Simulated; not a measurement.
# NiSb: sliding across a plane

The task, for NiSb: relax the cell and slide the crystal rigidly across a (0 0 1) plane.

Method: DFT PBE, scalar-relativistic, plane waves, PAW.

**The experiment to reproduce.**

From a printed reference work, data compilation, for a bulk crystal of NiSb at 300 K: lattice constant a 3.942 ± 0.001 Å.

The results are compared with them further down.

## 1. The system as given

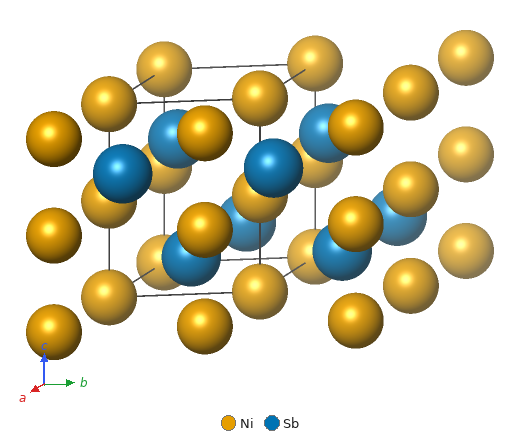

Start, viewed slightly off an axis; nickel amber, antimony blue. 2×2×1 cells are drawn. Atoms on the faces are drawn again on the opposite ones.

Coordinates:

```
Ni Sb
1.0
     3.94000    0.00000    0.00000
    -1.97000    3.41214    0.00000
     0.00000    0.00000    5.14000
Ni Sb
2 2
Direct
  0.00000 0.00000 0.00000
  0.00000 0.00000 0.50000
  0.33333 0.66667 0.25000
  0.66667 0.33333 0.75000
```

The structure comes from the Crystallography Open Database.

## 2. Probe: one point at the start

input.yaml reads:

```yaml
crystal:
  lattice:
    - [3.9399999606, 0.0, 0.0]
    - [-1.9699999803, 3.4121400568, 0.0]
    - [0.0, 0.0, 5.14]
  atoms:
    - { symbol: Ni, position: [0.0, 0.0, 0.0], spin: 2.0 }
    - { symbol: Ni, position: [0.0, 0.0, 0.5], spin: 2.0 }
    - { symbol: Sb, position: [0.3333333333, 0.6666666667, 0.25] }
    - { symbol: Sb, position: [0.6666666667, 0.3333333333, 0.75] }
basis:
  ecutwfc: 420
kpoints:
  mp_grid: { grid: [6, 6, 4] }
hamiltonian:
  xc: pbe
scf:
  occupations: { method: gaussian, width: 0.1 }
  lower_state_search: "off"
output:
  forces: true
  stress: true
  eigenvalues: true
  populations: true
magnetization:
  spin_polarized: true
```

The run is started by

```console
> dft run input.yaml --threads 2 --pin off --max-ram 5120MiB --backend cpu --events-out ev --progress --plain --runs-dir out
```

The program printed, cut to the lines that bear on the results:

```text
Warning: RAYON_NUM_THREADS=2 ignored (pool sized by the plan → 2); use --threads N
[...]
Pseudopotentials: kind: paw
Pseudopotential: Ni, paw, valence charge 18, recommended cutoff 420 eV (normal), Ni.paw
Pseudopotential: Sb, paw, valence charge 15, recommended cutoff 420 eV (normal), Sb.paw
Functional definition: PBE
[...]
Crystal: 4 atoms, lattice volume = 69.101 Å³
Basis set: ecut = 420 eV, 1385 PW (Γ), exchange–correlation on 54×54×72 points (8 copies of the dense FFT grid, shifted against one another)
Bands: 42, of which v1, the nominal top of the filled ones, is band 33 counted from 1 (32 counted from 0)
Symmetry: 24 space group operations
Space group: P63/mmc (ITA 194), of the structure as read, at distance tolerance 4.1e-5 Å
Magnetic group: BNS 194.263 (UNI 1493), of the structure as read, at distance tolerance 4.1e-5 Å
k-points: 21 of 144
[...]
Starting moments: Σ|m| = 4 μB on 2 of 4 sites
[...]
SCF iter   1: F=—  HF=-24650.934277 eV  |F-HF|=—  |Δ(HF+E_count)|=         —  Δρ=2.12e-1 (↑5.22e-2 ↓2.12e-1)  dr2=1.86e1  dr2_m=1.07e1  M=0.589 μB ∫|m|=0.753 μB  β_m=0.30  ethr=3.10e-3  ⟨swp⟩=7.2  Hψ=7120  notcnv=0  defer=8
[...]
spin=Collinear: Kerker preconditioning applied to the charge; magnetization (m = ρ↑ − ρ↓) channel mixes plain (no charge-response kernel on spin).
[...]
spin=Collinear: Resta preconditioning applied to the charge; magnetization (m = ρ↑ − ρ↓) channel mixes plain (no charge-response kernel on spin).
[...]
WARN: the starting moments were not kept: the SCF closed with an absolute magnetisation of 3.1e-6 μB, where they sum to 4 μB in size (2 sites). That is at most 0.1 of that sum. Measured as dr2_m measures the in/out step, that magnetisation stands 8.3e-12 eV from none, at or under the [...]
SCF converged after 13 iterations
Magnetization: -0.0000 μB (33.0000 up, 33.0000 down)
Absolute magnetization: 0.0000 μB (∫|ρ↑−ρ↓|, with the PAW one-centre terms)
Spin contamination: 0.0000 ħ² per cell (⟨S²⟩ above its minimum at these occupations)
Per-site moments (μB) at R_I (Å): [(-1.1524215261647857e-6, 1.060125), (-1.152421526381901e-6, 1.060125), (-4.909771228980719e-8, 1.0777037736778277), (-4.909771218871758e-8, 1.0777037736778277)]
Free energy (F): -24649.425530 eV
[...]
E sigma→0 (E₀):  -24649.418923 eV
Entropy (-TS):   -0.013214 eV (-3.303 meV/atom)
Fermi energy:    15.184776 eV
[...]
--- Forces (eV/Å), atoms counted from 1 ---
  atom   1  Ni    -0.00000000     0.00000000     0.00000000
  atom   2  Ni    -0.00000000    -0.00000000     0.00000000
  atom   3  Sb     0.00000000    -0.00000000     0.00000000
  atom   4  Sb     0.00000000     0.00000000     0.00000000
[...]
--- Stress (GPa, compression-positive) ---
        2.595811       0.000000       0.000000
        0.000000       2.595811       0.000000
        0.000000       0.000000       2.917853
  P = ⅓ Tr σ = 2.7032 GPa (27.032 kbar)
--- Band table (eV; the first three rows and the last of 42) ---
[...]
--- Löwdin populations: 4 sites ---
  site symbol       q [e]    m [muB]
     0     Ni     17.6458    -0.0000
     1     Ni     17.6458    -0.0000
     2     Sb     15.1186    -0.0000
     3     Sb     15.1186    -0.0000
  spilling = 0.007141 (of n_electrons = 66.000000)
```

It took 6.2 s on 2 threads of Arm Neoverse V1, shared host; peak memory 0.41 GiB.

By site:

```
atom  Löwdin electrons
 Ni1             17.65
 Ni2             17.65
 Sb3             15.12
 Sb4             15.12
```

The Löwdin counts miss 0.47 of the 66 electrons, which the atomic orbitals do not span, so they are no charges.

From the probe: pressure 2.7 GPa, largest force 0.00 eV/Å, gap on this mesh none (metal). The gap decides the next run's mesh: 12×12×8 points.

## 3. The relaxation

input.yaml reads:

```yaml
crystal:
  lattice:
    - [3.9399999606, 0.0, 0.0]
    - [-1.9699999803, 3.4121400568, 0.0]
    - [0.0, 0.0, 5.14]
  atoms:
    - { symbol: Ni, position: [0.0, 0.0, 0.0] }
    - { symbol: Ni, position: [0.0, 0.0, 0.5] }
    - { symbol: Sb, position: [0.3333333333, 0.6666666667, 0.25] }
    - { symbol: Sb, position: [0.6666666667, 0.3333333333, 0.75] }
basis:
  ecutwfc: 420
kpoints:
  mp_grid: { grid: [12, 12, 8] }
hamiltonian:
  xc: pbe
scf:
  occupations: { method: gaussian, width: 0.1 }
output:
  forces: true
  stress: true
  eigenvalues: true
  write_density: true
  write_potential: true
  elf: true
  volumetric_format: npy
relax:
  adjacent_minimum: "off"
  f_tol: 0.005
  max_steps: 80
  cell: { stress_tol: 0.05 }
```

The run is started by

```console
> dft run input.yaml --threads 2 --pin off --max-ram 5120MiB --backend cpu --events-out ev --progress --plain --runs-dir out
```

The program printed, cut to the lines that bear on the results:

```text
Warning: RAYON_NUM_THREADS=2 ignored (pool sized by the plan → 2); use --threads N
[...]
[... 4 set-up lines as earlier in the session ...]
[...]
Crystal: 4 atoms, lattice volume = 69.101 Å³
Basis set: ecut = 420 eV, 1385 PW (Γ), exchange–correlation on 54×54×72 points (8 copies of the dense FFT grid, shifted against one another)
Bands: 40, of which v1, the nominal top of the filled ones, is band 33 counted from 1 (32 counted from 0)
[... 2 set-up lines as earlier in the session ...]
k-points: 95 of 1152
[...]
SCF iter   1: F=—  HF=-24649.449991 eV  |F-HF|=—  |Δ(HF+E_count)|=         —  Δρ=5.50e-3  dr2=1.22e-2  ethr=1.77e-3  ⟨swp⟩=6.5  Hψ=14995  notcnv=0  defer=7
[...]
  atom   4  Sb    -0.00000000     0.00000000     0.00000000
[...]
--- Stress (GPa, compression-positive) ---
       -0.032943       0.000000       0.000000
       -0.000000      -0.032943       0.000000
        0.000000       0.000000      -0.030547
  P = ⅓ Tr σ = -0.0321 GPa (-0.321 kbar)
--- Band table (eV; the first three rows and the last of 95) ---
[...]
--- Relaxed structure (3 steps of the walk, 3 accepted, 1 SCFs on fresh bases) ---
  F+E_penalty+E_count = -24649.46069191 eV   max|allowed force component| = 6.939e-18 eV/Å   (the final SCF, on the basis selected at the relaxed cell)
  cell:  # Å, volume = 70.5999 Å³
    - [3.9759714206887704, -4.931095045333617e-34, 0.0]
    - [-1.9879857103443852, 3.4432922550373806, 0.0]
    - [0.0, 0.0, 5.1568788729818635]
  atoms:
    - { symbol: Ni, position: [-1.7435288444795974e-34, -3.880487948112127e-35, 0.0] }
    - { symbol: Ni, position: [-1.934613478288149e-34, -7.702180624283163e-35, 0.5] }
    - { symbol: Sb, position: [0.3333333333333333, 0.6666666666666667, 0.25] }
    - { symbol: Sb, position: [0.6666666666666669, 0.3333333333333333, 0.7500000000000001] }
```

Run time: 33 s. Hardware: 2 threads of Arm Neoverse V1, shared host; peak memory 0.51 GiB.

Step by step:

```
step  energy from step 1 (eV/cell)  largest force component (eV/Å)  pressure (GPa)  volume (Å³)
   1                        0.0000                          0.0000            2.52        69.10
   2                       -0.0108                          0.0000           -0.49        70.90
   3                       -0.0114                          0.0000           -0.02        70.60
   4                       -0.0119                          0.0000           -0.03        70.60
```

Step 1 is the start. Step 4 repeats the geometry before it on a plane-wave basis chosen anew for that cell, so its energy need not be comparable with the rows above.

|  | before | after | change |
| --- | --- | --- | --- |
| a (Å) | 3.940 | 3.976 | +0.9 % |
| b (Å) | 3.940 | 3.976 | +0.9 % |
| c (Å) | 5.140 | 5.157 | +0.3 % |
| volume (Å³/atom) | 17.28 | 17.65 | +2.2 % |
| shortest distance (Å) | 2.570 | 2.578 | +0.3 % |
| space group (0.01 Å) | P6_3/mmc | P6_3/mmc | same |

The run keeps the 24 symmetry operations of the start, so it could not have lowered the symmetry.

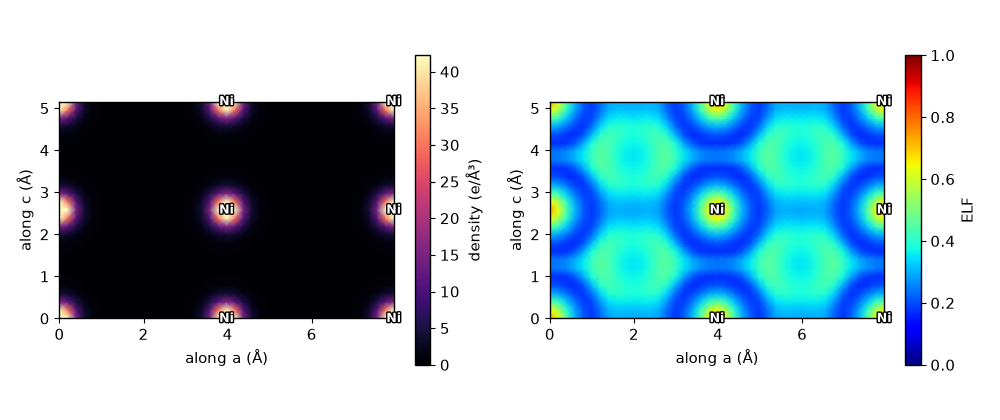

Density (left) and ELF (right) in a lattice plane of the grid's cell (edges 3.98 and 5.16 Å, at 1.000 of the third edge), which holds Ni. Only atoms in the plane are labelled; the density scale stops at 42.24 e/Å³. Both are smooth fields of the valence electrons: close to the nuclei they are not physical.

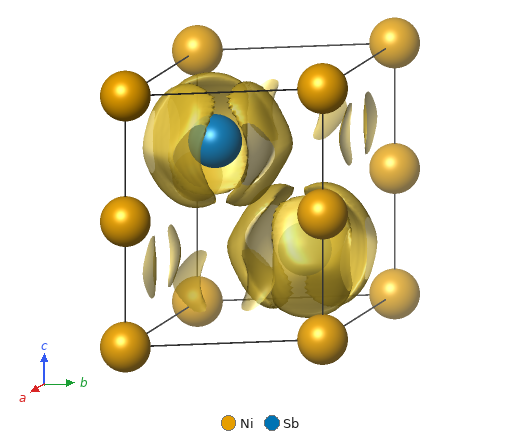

Surface of ELF = 0.41, drawn in one cell.

Outside the cores ELF peaks at 0.51 beside Sb, off the lines to its neighbours, 1.3 Å from Sb; 0.47 on the Sb–Ni line, 1.3 Å from Sb.

## 4. Changed: ecutwfc 400 eV, mp_grid.grid [6, 6, 4], mixing.algorithm broyden, mixing.beta 0.3, mixing.ndim 8

input.yaml reads:

```yaml
crystal:
  lattice:
    - [3.9759714207, 0.0, 0.0]
    - [-1.9879857103, 3.443292255, 0.0]
    - [0.0, 0.0, 5.156878873]
  atoms:
    - { symbol: Ni, position: [0.0, 0.0, 0.0] }
    - { symbol: Ni, position: [0.0, 0.0, 0.5] }
    - { symbol: Sb, position: [0.3333333333, 0.6666666667, 0.25] }
    - { symbol: Sb, position: [0.6666666667, 0.3333333333, 0.75] }
basis:
  ecutwfc: "400 eV"
kpoints:
  mp_grid: { grid: [6, 6, 4] }
hamiltonian:
  xc: pbe
scf:
  occupations: { method: gaussian, width: 0.1 }
  mixing: { algorithm: broyden, beta: 0.3, ndim: 8 }
output:
  forces: true
  eigenvalues: true
  stress: true
```

The run is started by

```console
> dft run input.yaml --threads 2 --pin off --max-ram 5120MiB --backend cpu --events-out ev --progress --plain --runs-dir out
```

The program printed, cut to the lines that bear on the results:

```text
Warning: basis.ecutwfc = 400 eV is below the records' recommended 420 eV, and the density's cutoff is lower with it unless basis.ecutrho_ratio is high enough to keep the records' density cutoff: compare with a run at a higher cutoff
Warning: RAYON_NUM_THREADS=2 ignored (pool sized by the plan → 2); use --threads N
[...]
[... 4 set-up lines as earlier in the session ...]
[...]
Crystal: 4 atoms, lattice volume = 70.600 Å³
Basis set: ecut = 400 eV, 1289 PW (Γ), exchange–correlation on 54×54×72 points (8 copies of the dense FFT grid, shifted against one another)
Bands: 40, of which v1, the nominal top of the filled ones, is band 33 counted from 1 (32 counted from 0)
[... 2 set-up lines as earlier in the session ...]
k-points: 21 of 144
[...]
SCF iter   7: F=-24649.435770 eV  HF=-24649.435769 eV  |F-HF|=5.98e-8  |Δ(HF+E_count)|=   3.72e-7  Δρ=1.76e-5  dr2=4.05e-8  ethr=1.52e-10  ⟨swp⟩=9.2  Hψ=4056  notcnv=0
[...]
SCF converged after 7 iterations
Stability not checked: this state was not tested for a lower state beside it, because the mixer in use, unlike msr1, does not test its closes by its own steps (another_mixer; see scf.mixing.algorithm and scf.lower_state_search)
Free energy (F): -24649.435770 eV
[...]
E sigma→0 (E₀):  -24649.429087 eV
Entropy (-TS):   -0.013365 eV (-3.341 meV/atom)
Fermi energy:    14.749727 eV
[...]
--- Forces (eV/Å), atoms counted from 1 ---
  atom   1  Ni     0.00000000    -0.00000000    -0.00000000
  atom   2  Ni     0.00000000    -0.00000000     0.00000000
  atom   3  Sb    -0.00000000    -0.00000000     0.00000000
  atom   4  Sb     0.00000000     0.00000000     0.00000000
[...]
--- Stress (GPa, compression-positive) ---
       -0.189203       0.000000       0.000000
       -0.000000      -0.189203       0.000000
        0.000000       0.000000       0.900781
  P = ⅓ Tr σ = 0.1741 GPa (1.741 kbar)
--- Band table (eV; the first three rows and the last of 21) ---
[...]
```

Run time: 1.9 s. Hardware: 2 threads of Arm Neoverse V1, shared host; peak memory 0.36 GiB.

```
    run     ending  energy change  pressure (GPa)  gap (eV)  force (eV/Å)  cycles   time
 step 3  converged              0             0.0      0.00          0.00       -   33 s
variant  converged  +6.2 meV/atom             0.2      0.00          0.00       7  1.9 s
```

Changing the cutoff, k-point mesh and mixing moves the energy by +6.2 meV/atom. More than one kind of setting changed, and this run alone doesn't tell their shares apart. The log warns that the cutoff is under what these potentials recommend, so the shift holds truncation error. These settings are too coarse to quote as the system's properties.

## 5. Zero of the scan

input.yaml reads:

```yaml
crystal:
  lattice:
    - [-3.9759714207, 0.0, 0.0]
    - [-1.9879857103, -3.443292255, 0.0]
    - [0.0, 0.0, 10.313757746]
  atoms:
    - { symbol: Ni, position: [0.0, 0.0, 0.0] }
    - { symbol: Ni, position: [0.0, 0.0, 0.5] }
    - { symbol: Ni, position: [0.0, 0.0, 0.25] }
    - { symbol: Ni, position: [0.0, 0.0, 0.75] }
    - { symbol: Sb, position: [0.3333333333, 0.3333333333, 0.125] }
    - { symbol: Sb, position: [0.3333333333, 0.3333333333, 0.625] }
    - { symbol: Sb, position: [0.6666666667, 0.6666666667, 0.375] }
    - { symbol: Sb, position: [0.6666666667, 0.6666666667, 0.875] }
basis:
  ecutwfc: 420
kpoints:
  mp_grid: { grid: [14, 14, 5] }
hamiltonian:
  xc: pbe
scf:
  occupations: { method: gaussian, width: 0.15 }
output:
  forces: true
  stress: true
  eigenvalues: true
```

The run is started by

```console
> dft run input.yaml --threads 2 --pin off --max-ram 5120MiB --backend cpu --events-out ev --progress --plain --runs-dir out
```

The program printed, cut to the lines that bear on the results:

```text
Warning: RAYON_NUM_THREADS=2 ignored (pool sized by the plan → 2); use --threads N
[...]
[... 4 set-up lines as earlier in the session ...]
[...]
Crystal: 8 atoms, lattice volume = 141.200 Å³
Basis set: ecut = 420 eV, 2795 PW (Γ), exchange–correlation on 54×54×144 points (8 copies of the dense FFT grid, shifted against one another)
Bands: 80, of which v1, the nominal top of the filled ones, is band 66 counted from 1 (65 counted from 0)
Symmetry: 48 space group operations
Space group: P63/mmc (ITA 194), of the structure as read, at distance tolerance 5.2e-5 Å
k-points: 72 of 980
[...]
SCF converged after 7 iterations
Free energy (F): -49298.932048 eV
[...]
E sigma→0 (E₀):  -49298.907140 eV
Entropy (-TS):   -0.049816 eV (-6.227 meV/atom)
Fermi energy:    14.687897 eV
[...]
--- Forces (eV/Å), atoms counted from 1 ---
  atom   1  Ni     0.00000000     0.00000000     0.00000000
  atom   2  Ni     0.00000000     0.00000000     0.00000000
  atom   3  Ni     0.00000000    -0.00000000     0.00000000
  atom   4  Ni    -0.00000000    -0.00000000     0.00000000
  atom   5  Sb    -0.00000000     0.00000000     0.00000000
  atom   6  Sb    -0.00000000     0.00000000     0.00000000
  atom   7  Sb     0.00000000    -0.00000000     0.00000000
  atom   8  Sb     0.00000000    -0.00000000     0.00000000
[...]
--- Stress (GPa, compression-positive) ---
        0.041203      -0.000000       0.000000
        0.000000       0.041203       0.000000
        0.000000       0.000000       0.004603
  P = ⅓ Tr σ = 0.0290 GPa (0.290 kbar)
--- Band table (eV; the first three rows and the last of 72) ---
[...]
```

It took 21 s on 2 threads of Arm Neoverse V1, shared host; peak memory 0.83 GiB.

The cell is repeated 2 times, 8 atoms in all. The reference gives a free energy of -49298.9320 eV, pressure 0.03 GPa, largest force 0.000 eV/Å and gap on the mesh none (metal).

## 6. Changing settings: xc_grid 3, chi_scale 0.3

Changes to input.yaml since step 5:

```diff
@@ -16,2 +16,3 @@
   ecutwfc: 420
+  xc_grid: 3
 kpoints:
@@ -22,5 +23,6 @@
   occupations: { method: gaussian, width: 0.15 }
+  initial_density: { chi_scale: 0.3 }
 output:
   forces: true
+  eigenvalues: true
   stress: true
-  eigenvalues: true
```

The run is started by

```console
> dft run input.yaml --threads 2 --pin off --max-ram 5120MiB --backend cpu --events-out ev --progress --plain --runs-dir out
```

The program printed, cut to the lines that bear on the results:

```text
Warning: RAYON_NUM_THREADS=2 ignored (pool sized by the plan → 2); use --threads N
[...]
[... 4 set-up lines as earlier in the session ...]
[...]
Crystal: 8 atoms, lattice volume = 141.200 Å³
Basis set: ecut = 420 eV, 2795 PW (Γ), exchange–correlation on 81×81×216 points (27 copies of the dense FFT grid, shifted against one another)
Bands: 80, of which v1, the nominal top of the filled ones, is band 66 counted from 1 (65 counted from 0)
[... 2 set-up lines as earlier in the session ...]
k-points: 72 of 980
[...]
SCF converged after 12 iterations
Free energy (F): -49298.932060 eV
[...]
E sigma→0 (E₀):  -49298.907151 eV
Entropy (-TS):   -0.049817 eV (-6.227 meV/atom)
Fermi energy:    14.687882 eV
[...]
--- Forces (eV/Å), atoms counted from 1 ---
  atom   1  Ni    -0.00000000     0.00000000     0.00000000
  atom   2  Ni    -0.00000000     0.00000000     0.00000000
  atom   3  Ni    -0.00000000    -0.00000000    -0.00000000
  atom   4  Ni    -0.00000000    -0.00000000    -0.00000000
  atom   5  Sb    -0.00000000     0.00000000    -0.00000000
  atom   6  Sb    -0.00000000     0.00000000    -0.00000000
  atom   7  Sb     0.00000000    -0.00000000     0.00000000
  atom   8  Sb     0.00000000    -0.00000000     0.00000000
[...]
--- Stress (GPa, compression-positive) ---
        0.041044      -0.000000       0.000000
       -0.000000       0.041044       0.000000
        0.000000       0.000000       0.004707
  P = ⅓ Tr σ = 0.0289 GPa (0.289 kbar)
--- Band table (eV; the first three rows and the last of 72) ---
[...]
```

Wall time 32 s (2 threads of Arm Neoverse V1, shared host); peak memory 0.85 GiB.

```
    run     ending  energy change  pressure (GPa)  gap (eV)  force (eV/Å)  cycles  time
 step 5  converged              0             0.0      0.00          0.00       7  21 s
variant  converged   0.0 meV/atom             0.0      0.00          0.00      12  32 s
```

Changing the numerical grids and start leaves the energy as it was (0.0 meV/atom). Cost: 12 SCF cycles against 7, 32 s against 21 s.

## 7. Next: sliding across a plane

The cut lies on the cell's a–b face, a (0 0 1) plane of area 13.69 Å², between layers 1.29 Å apart (Ni below, Sb above); the cell is 10.3 Å thick. Vector c is tilted by f times 1·a + 1·b (length 6.887 Å) with the atoms' Cartesian places fixed: one unrelaxed fault per cell.

## 8. f = 0.167

input.yaml reads:

```yaml
crystal:
  lattice:
    - [-3.9759714207, 0.0, 0.0]
    - [-1.9879857103, -3.443292255, 0.0]
    - [-0.9941916537, -0.5739968189, 10.313757746]
  atoms:
    - { symbol: Ni, position: [-0.15628125, -0.15628125, 0.9375] }
    - { symbol: Ni, position: [-0.07293125, -0.07293125, 0.4375] }
    - { symbol: Ni, position: [-0.03125625, -0.03125625, 0.1875] }
    - { symbol: Ni, position: [-0.11460625, -0.11460625, 0.6875] }
    - { symbol: Sb, position: [0.3229145833, 0.3229145833, 0.0625] }
    - { symbol: Sb, position: [0.2395645833, 0.2395645833, 0.5625] }
    - { symbol: Sb, position: [0.6145729167, 0.6145729167, 0.3125] }
    - { symbol: Sb, position: [0.5312229167, 0.5312229167, 0.8125] }
basis:
  ecutwfc: 420
kpoints:
  mp_grid: { grid: [14, 14, 5] }
hamiltonian:
  xc: pbe
scf:
  occupations: { method: gaussian, width: 0.15 }
output:
  forces: true
  stress: true
  eigenvalues: true
```

The run is started by

```console
> dft run input.yaml --threads 2 --pin off --max-ram 5120MiB --backend cpu --events-out ev --progress --plain --runs-dir out
```

The program printed, cut to the lines that bear on the results:

```text
Warning: RAYON_NUM_THREADS=2 ignored (pool sized by the plan → 2); use --threads N
[...]
[... 4 set-up lines as earlier in the session ...]
[...]
Crystal: 8 atoms, lattice volume = 141.200 Å³
Basis set: ecut = 420 eV, 2787 PW (Γ), exchange–correlation on 54×54×144 points (8 copies of the dense FFT grid, shifted against one another)
Bands: 80, of which v1, the nominal top of the filled ones, is band 66 counted from 1 (65 counted from 0)
Symmetry: 2 space group operations
Space group: Cm (ITA 8), of the structure as read, at distance tolerance 5.2e-5 Å
k-points: 267 of 980 (time reversal used)
[...]
SCF converged after 8 iterations
Free energy (F): -49297.876467 eV
[...]
E sigma→0 (E₀):  -49297.849743 eV
Entropy (-TS):   -0.053447 eV (-6.681 meV/atom)
Fermi energy:    14.658707 eV
[...]
--- Forces (eV/Å), atoms counted from 1 ---
  atom   1  Ni    -0.39942480    -0.23060801    -1.38641169
  atom   2  Ni    -0.01520765    -0.00878014     0.01559047
  atom   3  Ni     0.03732658     0.02155051    -0.21333185
  atom   4  Ni    -0.05134882    -0.02964625    -0.02930572
  atom   5  Sb     0.89761567     0.51823865     2.67672757
  atom   6  Sb    -0.03865394    -0.02231686     0.00348765
  atom   7  Sb     0.12972682     0.07489781    -0.04160445
  atom   8  Sb    -0.56005327    -0.32334690    -1.02516919
[...]
--- Stress (GPa, compression-positive) ---
        2.376120      -1.623602       3.310050
       -1.623602       4.250895       1.911058
        3.310055       1.911061       4.902889
  P = ⅓ Tr σ = 3.8433 GPa (38.433 kbar)
--- Band table (eV; the first three rows and the last of 267) ---
[...]
```

Wall time 2.7 min (2 threads of Arm Neoverse V1, shared host); peak memory 2 GiB.

(Part 1 of 2 ends here.)
